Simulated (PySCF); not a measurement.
**C4H4O (furan): MP2/STO-3G**

Aim: the vertical singlet–triplet gap of C4H4O (furan) at MP2/STO-3G, from 2 runs. Input form: a Python script.

The calculation is run with PySCF 2.14.0.

**Experimental background.**

Furan is a planar aromatic ring of four carbon atoms and one oxygen, with C₂ᵥ symmetry. The atoms are numbered from oxygen, so that C2 and C5 are the α carbons and C3 and C4 the β carbons.

A compiled substitution structure from microwave spectroscopy has C–O bonds of 1.362 Å, C2–C3 bonds of 1.361 Å, a C3–C4 bond of 1.431 Å and a C–O–C angle of 106.6° [6]. Substitution lengths contain residual vibrational effects and can differ from equilibrium ones by a few thousandths of an ångström. The C3–C4 bond is clearly the longest in the ring, but the 0.001 Å between C–O and C2–C3 does not settle their order at equilibrium. The electric dipole moment is given in a reference work as 0.66 D [5].

The first ionisation energy is listed in reference works as 8.88 eV [2] and 8.883 eV [3], which are the same to within rounding. A compiled O 1s binding energy from X-ray photoelectron spectroscopy is 539.4 ± 0.2 eV [4].

At the carbon K-edge, the static X-ray absorption spectrum of un-pumped furan gas, taken in transmission with an attosecond high-harmonic source, has a double peak at about 285.6 and 286.5 eV [7]. The two peaks are assigned to C 1s → π* transitions of the two inequivalent kinds of carbon [7]. They are excitation energies, to be compared with core-excited states and not with C 1s ionisation energies. Their separation is about 0.9 eV.

Positrons bind to the molecule with an energy of 52 ± 5 meV, derived from the shift of the C–H stretch resonance in the energy-resolved annihilation spectrum of the gas [1].

Sources

[1] "Positron annihilation and binding in aromatic and other ring molecules" (2023, arXiv:2312.02779)
[2] a printed reference work, on atmospheric pressure photoionization in mass spectrometry
[3] a printed reference work, on ionisation energies and formation enthalpies of molecules
[4] a printed reference work, on core-level binding energies of small gas molecules
[5] a printed reference work, on electric dipole moments of carbon-containing molecules
[6] a printed reference work, on microwave structures of aromatic five-membered ring molecules
[7] "Non-Adiabatic Electronic and Vibrational Ring-Opening Dynamics resolved with Attosecond Core-Level Spectroscopy" (2022, arXiv:2209.04330)

The runs below aren't set against these values.

## Step 1: Starting point

C4H4O: 9 atoms, total charge 0, spin state singlet. As SMILES, `c1ccoc1`. Geometry: relaxed at PBE0-D4/def2-TZVP.

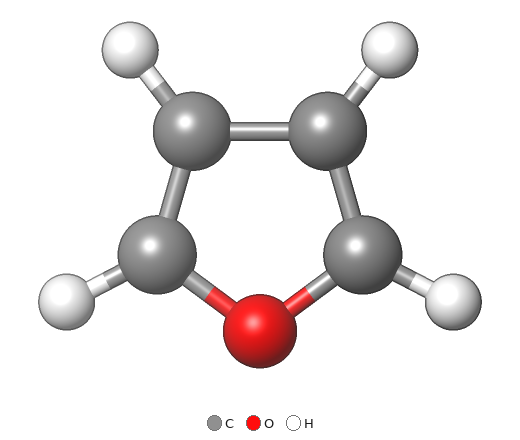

Viewed from a chosen angle; carbon grey, oxygen red, hydrogen white.

## Step 2: A single-point energy at MP2/STO-3G

The input, job.py:

```python
# c1ccoc1
from pyscf import gto, scf, mp

mol = gto.M(
    atom='''
C      0.531202     1.847018    -0.158737
C      1.545040    -0.470164    -1.095285
C     -0.000945    -2.314537    -0.231680
O     -1.891616    -1.317895     1.164827
C     -1.544473     1.211503     1.192228
H      1.254022     3.728619    -0.455235
H      3.201763    -0.722442    -2.254065
H     -0.012472    -4.339945    -0.435960
H     -2.915092     2.290348     2.241782
''',
    basis='sto-3g',
    unit='bohr',
    max_memory=1860,
    verbose=4,
)

mf = scf.RHF(mol)
mf.conv_tol = 1e-10
mf.kernel()
if not mf.converged:
    mf = mf.newton().run(mf.mo_coeff, mf.mo_occ)

pt = mp.MP2(mf, frozen=5).run()
etot = pt.e_tot
print('Final energy', etot)
```

Command:

```
$ OMP_NUM_THREADS=1 python job.py
```

Standard output:

```text
PySCF version 2.14.0

[INPUT] num. atoms = 9
[INPUT] num. electrons = 36
[INPUT] charge = 0
[INPUT] spin (= nelec alpha-beta = 2S) = 0
[INPUT] symmetry False subgroup None
[INPUT] Mole.unit = bohr
[INPUT] Symbol           X                Y                Z      unit          X                Y                Z       unit  Magmom
[INPUT]  1 C      0.281099992795   0.977399833759  -0.084000002930 AA    0.531202000000   1.847018000000  -0.158737000000 Bohr   0.0
[INPUT]  2 C      0.817599957960  -0.248800074195  -0.579599861463 AA    1.545040000000  -0.470164000000  -1.095285000000 Bohr   0.0
[INPUT]  3 C     -0.000500072464  -1.224800234231  -0.122599776226 AA   -0.000945000000  -2.314537000000  -0.231680000000 Bohr   0.0
[INPUT]  4 O     -1.001000079012  -0.697400000385   0.616399903064 AA   -1.891616000000  -1.317895000000   1.164827000000 Bohr   0.0
[INPUT]  5 C     -0.817299914481   0.641099778561   0.630899887821 AA   -1.544473000000   1.211503000000   1.192228000000 Bohr   0.0
[INPUT]  6 H      0.663599864392   1.973100203003  -0.240899987613 AA    1.254022000000   3.728619000000  -0.455235000000 Bohr   0.0
[INPUT]  7 H      1.694300014367  -0.382299842611  -1.192799829932 AA    3.201763000000  -0.722442000000  -2.254065000000 Bohr   0.0
[INPUT]  8 H     -0.006599898175  -2.296599990646  -0.230700096873 AA   -0.012472000000  -4.339945000000  -0.435960000000 Bohr   0.0
[INPUT]  9 H     -1.542600254135   1.211999966676   1.186299946251 AA   -2.915092000000   2.290348000000   2.241782000000 Bohr   0.0

nuclear repulsion = 161.791649817642
number of shells = 19
number of NR pGTOs = 87
number of NR cGTOs = 29
basis = sto-3g
ecp = {}

******** <class 'pyscf.scf.hf.RHF'> ********
method = RHF
initial guess = minao
damping factor = 0
level_shift factor = 0
DIIS = <class 'pyscf.scf.diis.CDIIS'>
diis_start_cycle = 1
diis_space = 8
diis_damp = 0
SCF conv_tol = 1e-10
SCF conv_tol_grad = None
SCF max_cycles = 50
direct_scf = True
direct_scf_tol = 1e-13
Set gradient conv threshold to 1e-05
Initial guess from minao.
init E= -227.441467969369
  HOMO = -0.12379553979995  LUMO = 0.176611903042274  gap/eV = 8.17450
cycle= 1 E= -225.700913497995  delta_E= 1.74  |g|= 0.362  |ddm|= 4.17
  HOMO = -0.277809438758058  LUMO = 0.293615446117607  gap/eV = 15.54926
cycle= 2 E= -225.74471298231  delta_E= -0.0438  |g|= 0.126  |ddm|=  0.6
  HOMO = -0.263308875558028  LUMO = 0.29243106124211  gap/eV = 15.12245
cycle= 3 E= -225.749234589963  delta_E= -0.00452  |g|= 0.0299  |ddm|= 0.171
  HOMO = -0.266982822186226  LUMO = 0.291807671275433  gap/eV = 15.20546
cycle= 4 E= -225.749585872137  delta_E= -0.000351  |g|= 0.00447  |ddm|= 0.0556
  HOMO = -0.266584588462237  LUMO = 0.291826136993335  gap/eV = 15.19513
cycle= 5 E= -225.749594594302  delta_E= -8.72e-06  |g|= 0.002  |ddm|= 0.008
  HOMO = -0.266351447767643  LUMO = 0.29207297274807  gap/eV = 15.19550
cycle= 6 E= -225.749596382023  delta_E= -1.79e-06  |g|= 0.000494  |ddm|= 0.00342
  HOMO = -0.26645206327416  LUMO = 0.291985068595904  gap/eV = 15.19585
cycle= 7 E= -225.749596597721  delta_E= -2.16e-07  |g|= 0.000119  |ddm|= 0.0015
  HOMO = -0.266440069266485  LUMO = 0.291999677522533  gap/eV = 15.19592
cycle= 8 E= -225.749596612686  delta_E= -1.5e-08  |g|= 2.64e-05  |ddm|= 0.000435
  HOMO = -0.266442890306279  LUMO = 0.291997565249778  gap/eV = 15.19594
cycle= 9 E= -225.749596613449  delta_E= -7.64e-10  |g|= 4.93e-06  |ddm|= 0.000107
  HOMO = -0.266442082478691  LUMO = 0.291998458437839  gap/eV = 15.19594
cycle= 10 E= -225.749596613467  delta_E= -1.75e-11  |g|= 1.17e-06  |ddm|= 1.46e-05
  HOMO = -0.266442174326051  LUMO = 0.291998344687692  gap/eV = 15.19594
Extra cycle  E= -225.749596613468  delta_E= -1.31e-12  |g|= 4.4e-07  |ddm|= 1.97e-06
converged SCF energy = -225.749596613468

******** <class 'pyscf.mp.mp2.RMP2'> ********
nocc = 13, nmo = 24
frozen orbitals 5
E(RMP2) = -226.028919000581  E_corr = -0.279322387112956
E(SCS-RMP2) = -226.035842204528  E_corr = -0.286245591060073
E_corr(same-spin) = -0.0564707001640098
E_corr(oppo-spin) = -0.222851686948947
Final energy -226.02891900058106
```

Run time: 0.95 s. Hardware: 1 thread of Arm Neoverse V1, shared host; peak memory 0.12 GiB.

## Step 3: The triplet, same level

The input, input.xyz:

```xyz
9

C      0.281100     0.977400    -0.084000
C      0.817600    -0.248800    -0.579600
C     -0.000500    -1.224800    -0.122600
O     -1.001000    -0.697400     0.616400
C     -0.817300     0.641100     0.630900
H      0.663600     1.973100    -0.240900
H      1.694300    -0.382300    -1.192800
H     -0.006600    -2.296600    -0.230700
H     -1.542600     1.212000     1.186300
```

The input, input.py:

```python
from pyscf import gto, scf, mp

mol = gto.Mole()
mol.atom = 'input.xyz'
mol.charge = 0
mol.max_memory = 1860
mol.spin = 2
mol.verbose = 4
mol.basis = 'sto-3g'
mol.build()

mf = scf.UHF(mol)
mf.conv_tol = 1e-10
mf.kernel()
if not mf.converged:
    mf = mf.newton().run(mf.mo_coeff, mf.mo_occ)

pt = mp.MP2(mf, frozen=5).run()
e_tot = pt.e_tot
print('E(%s) = %.9f' % ('MP2', e_tot))
```

Command:

```
$ OMP_NUM_THREADS=1 python input.py
```

Standard output:

```text
PySCF version 2.14.0

[INPUT] num. atoms = 9
[INPUT] num. electrons = 36
[INPUT] charge = 0
[INPUT] spin (= nelec alpha-beta = 2S) = 2
[INPUT] symmetry False subgroup None
[INPUT] Mole.unit = angstrom
[INPUT] Symbol           X                Y                Z      unit          X                Y                Z       unit  Magmom
[INPUT]  1 C      0.281100000000   0.977400000000  -0.084000000000 AA    0.531202013615   1.847018314150  -0.158736994463 Bohr   0.0
[INPUT]  2 C      0.817600000000  -0.248800000000  -0.579600000000 AA    1.545040079444  -0.470163859792  -1.095285261798 Bohr   0.0
[INPUT]  3 C     -0.000500000000  -1.224800000000  -0.122600000000 AA   -0.000944863062  -2.314536557367  -0.231680422872 Bohr   0.0
[INPUT]  4 O     -1.001000000000  -0.697400000000   0.616400000000 AA   -1.891615850690  -1.317894999272   1.164827183182 Bohr   0.0
[INPUT]  5 C     -0.817300000000   0.641100000000   0.630900000000 AA   -1.544473161607   1.211503418459   1.192228211988 Bohr   0.0
[INPUT]  6 H      0.663600000000   1.973100000000  -0.240900000000 AA    1.254022256261   3.728618616379  -0.455235023408 Bohr   0.0
[INPUT]  7 H      1.694300000000  -0.382300000000  -1.192800000000 AA    3.201762972851  -0.722442297421  -2.254065321381 Bohr   0.0
[INPUT]  8 H     -0.006600000000  -2.296600000000  -0.230700000000 AA   -0.012472192422  -4.339945017676  -0.435959816937 Bohr   0.0
[INPUT]  9 H     -1.542600000000   1.212000000000   1.186300000000 AA   -2.915091519754   2.290348062973   2.241782101572 Bohr   0.0

nuclear repulsion = 161.791643970132
number of shells = 19
number of NR pGTOs = 87
number of NR cGTOs = 29
basis = sto-3g
ecp = {}

******** <class 'pyscf.scf.uhf.UHF'> ********
method = UHF
initial guess = minao
damping factor = 0
level_shift factor = 0
DIIS = <class 'pyscf.scf.diis.CDIIS'>
diis_start_cycle = 1
diis_space = 8
diis_damp = 0
SCF conv_tol = 1e-10
SCF conv_tol_grad = None
SCF max_cycles = 50
direct_scf = True
direct_scf_tol = 1e-13
number electrons alpha = 19  beta = 17
Set gradient conv threshold to 1e-05
init E= -227.441467466653
[... the frontier-level lines of each cycle are left out ...]


cycle= 1 E= -225.515233162208  delta_E= 1.93  |g|= 0.299  |ddm|= 3.06
cycle= 2 E= -225.587140807359  delta_E= -0.0719  |g|= 0.0951  |ddm|= 0.507
cycle= 3 E= -225.59620453538  delta_E= -0.00906  |g|= 0.0391  |ddm|= 0.15
cycle= 4 E= -225.599115846352  delta_E= -0.00291  |g|= 0.0151  |ddm|= 0.104
cycle= 5 E= -225.599622275349  delta_E= -0.000506  |g|= 0.00405  |ddm|= 0.0563
cycle= 6 E= -225.599648087138  delta_E= -2.58e-05  |g|= 0.00172  |ddm|= 0.0117
cycle= 7 E= -225.599653808856  delta_E= -5.72e-06  |g|= 0.000401  |ddm|= 0.00588
cycle= 8 E= -225.59965411914  delta_E= -3.1e-07  |g|= 0.000139  |ddm|= 0.00142
cycle= 9 E= -225.599654168548  delta_E= -4.94e-08  |g|= 8.75e-05  |ddm|= 0.000498
cycle= 10 E= -225.599654191675  delta_E= -2.31e-08  |g|= 9.64e-05  |ddm|= 0.000228
cycle= 11 E= -225.599654173952  delta_E= 1.77e-08  |g|= 8.65e-05  |ddm|= 0.000166
cycle= 12 E= -225.599654120072  delta_E= 5.39e-08  |g|= 2.26e-05  |ddm|= 0.000964
cycle= 13 E= -225.599654119034  delta_E= 1.04e-09  |g|= 6.67e-06  |ddm|= 0.000181
cycle= 14 E= -225.599654119093  delta_E= -5.89e-11  |g|= 1.6e-06  |ddm|= 2.66e-05
Extra cycle  E= -225.599654119095  delta_E= -2.73e-12  |g|= 8.65e-07  |ddm|= 2.72e-06
converged SCF energy = -225.599654119095  <S^2> = 2.0164952  2S+1 = 3.0109767

******** <class 'pyscf.mp.ump2.UMP2'> ********
nocc = (np.int64(14), np.int64(12)), nmo = (24, 24)
frozen orbitals 5
E(UMP2) = -225.830165943273  E_corr = -0.230511824177698
E(SCS-UMP2) = -225.840664328284  E_corr = -0.241010209188379
E_corr(same-spin) = -0.0410815151825293
E_corr(oppo-spin) = -0.189430308995169
E(MP2) = -225.830165943
```

Run time: 0.97 s. Hardware: 1 thread of Arm Neoverse V1, shared host; peak memory 0.12 GiB.

## Step 4: What came out

Level: MP2/STO-3G, 5 core orbitals frozen.

| quantity | value |
| --- | --- |
| singlet: total energy | -226.02892 Eh |
| singlet: dipole moment (Hartree–Fock density) | 0.40 D |
| singlet: HOMO energy (Hartree–Fock orbitals) | -7.25 eV |
| singlet: LUMO energy (Hartree–Fock orbitals) | 7.95 eV |
| singlet: HOMO–LUMO gap (Hartree–Fock orbitals) | 15.20 eV |
| singlet: correlation energy (5 core orbitals frozen) | -279.3 mEh |
| triplet: total energy | -225.83017 Eh |
| triplet: dipole moment (Hartree–Fock density) | 1.17 D |
| triplet: HOMO energy (Hartree–Fock orbitals) (highest over α and β) | -2.87 eV |
| triplet: LUMO energy (Hartree–Fock orbitals) (lowest over α and β) | 3.54 eV |
| triplet: correlation energy (5 core orbitals frozen) | -230.5 mEh |
| triplet: ⟨S²⟩ of the reference determinant | 2.016 |
| vertical energy of the triplet above the singlet | 5.408 eV |

At this shape the triplet lies 5.41 eV (522 kJ/mol) above the singlet. In a minimal basis such a difference can be off by several eV, whatever the method. Mulliken charges (triplet) of the mean-field density run from -0.26 on O4 to +0.08 on H8.
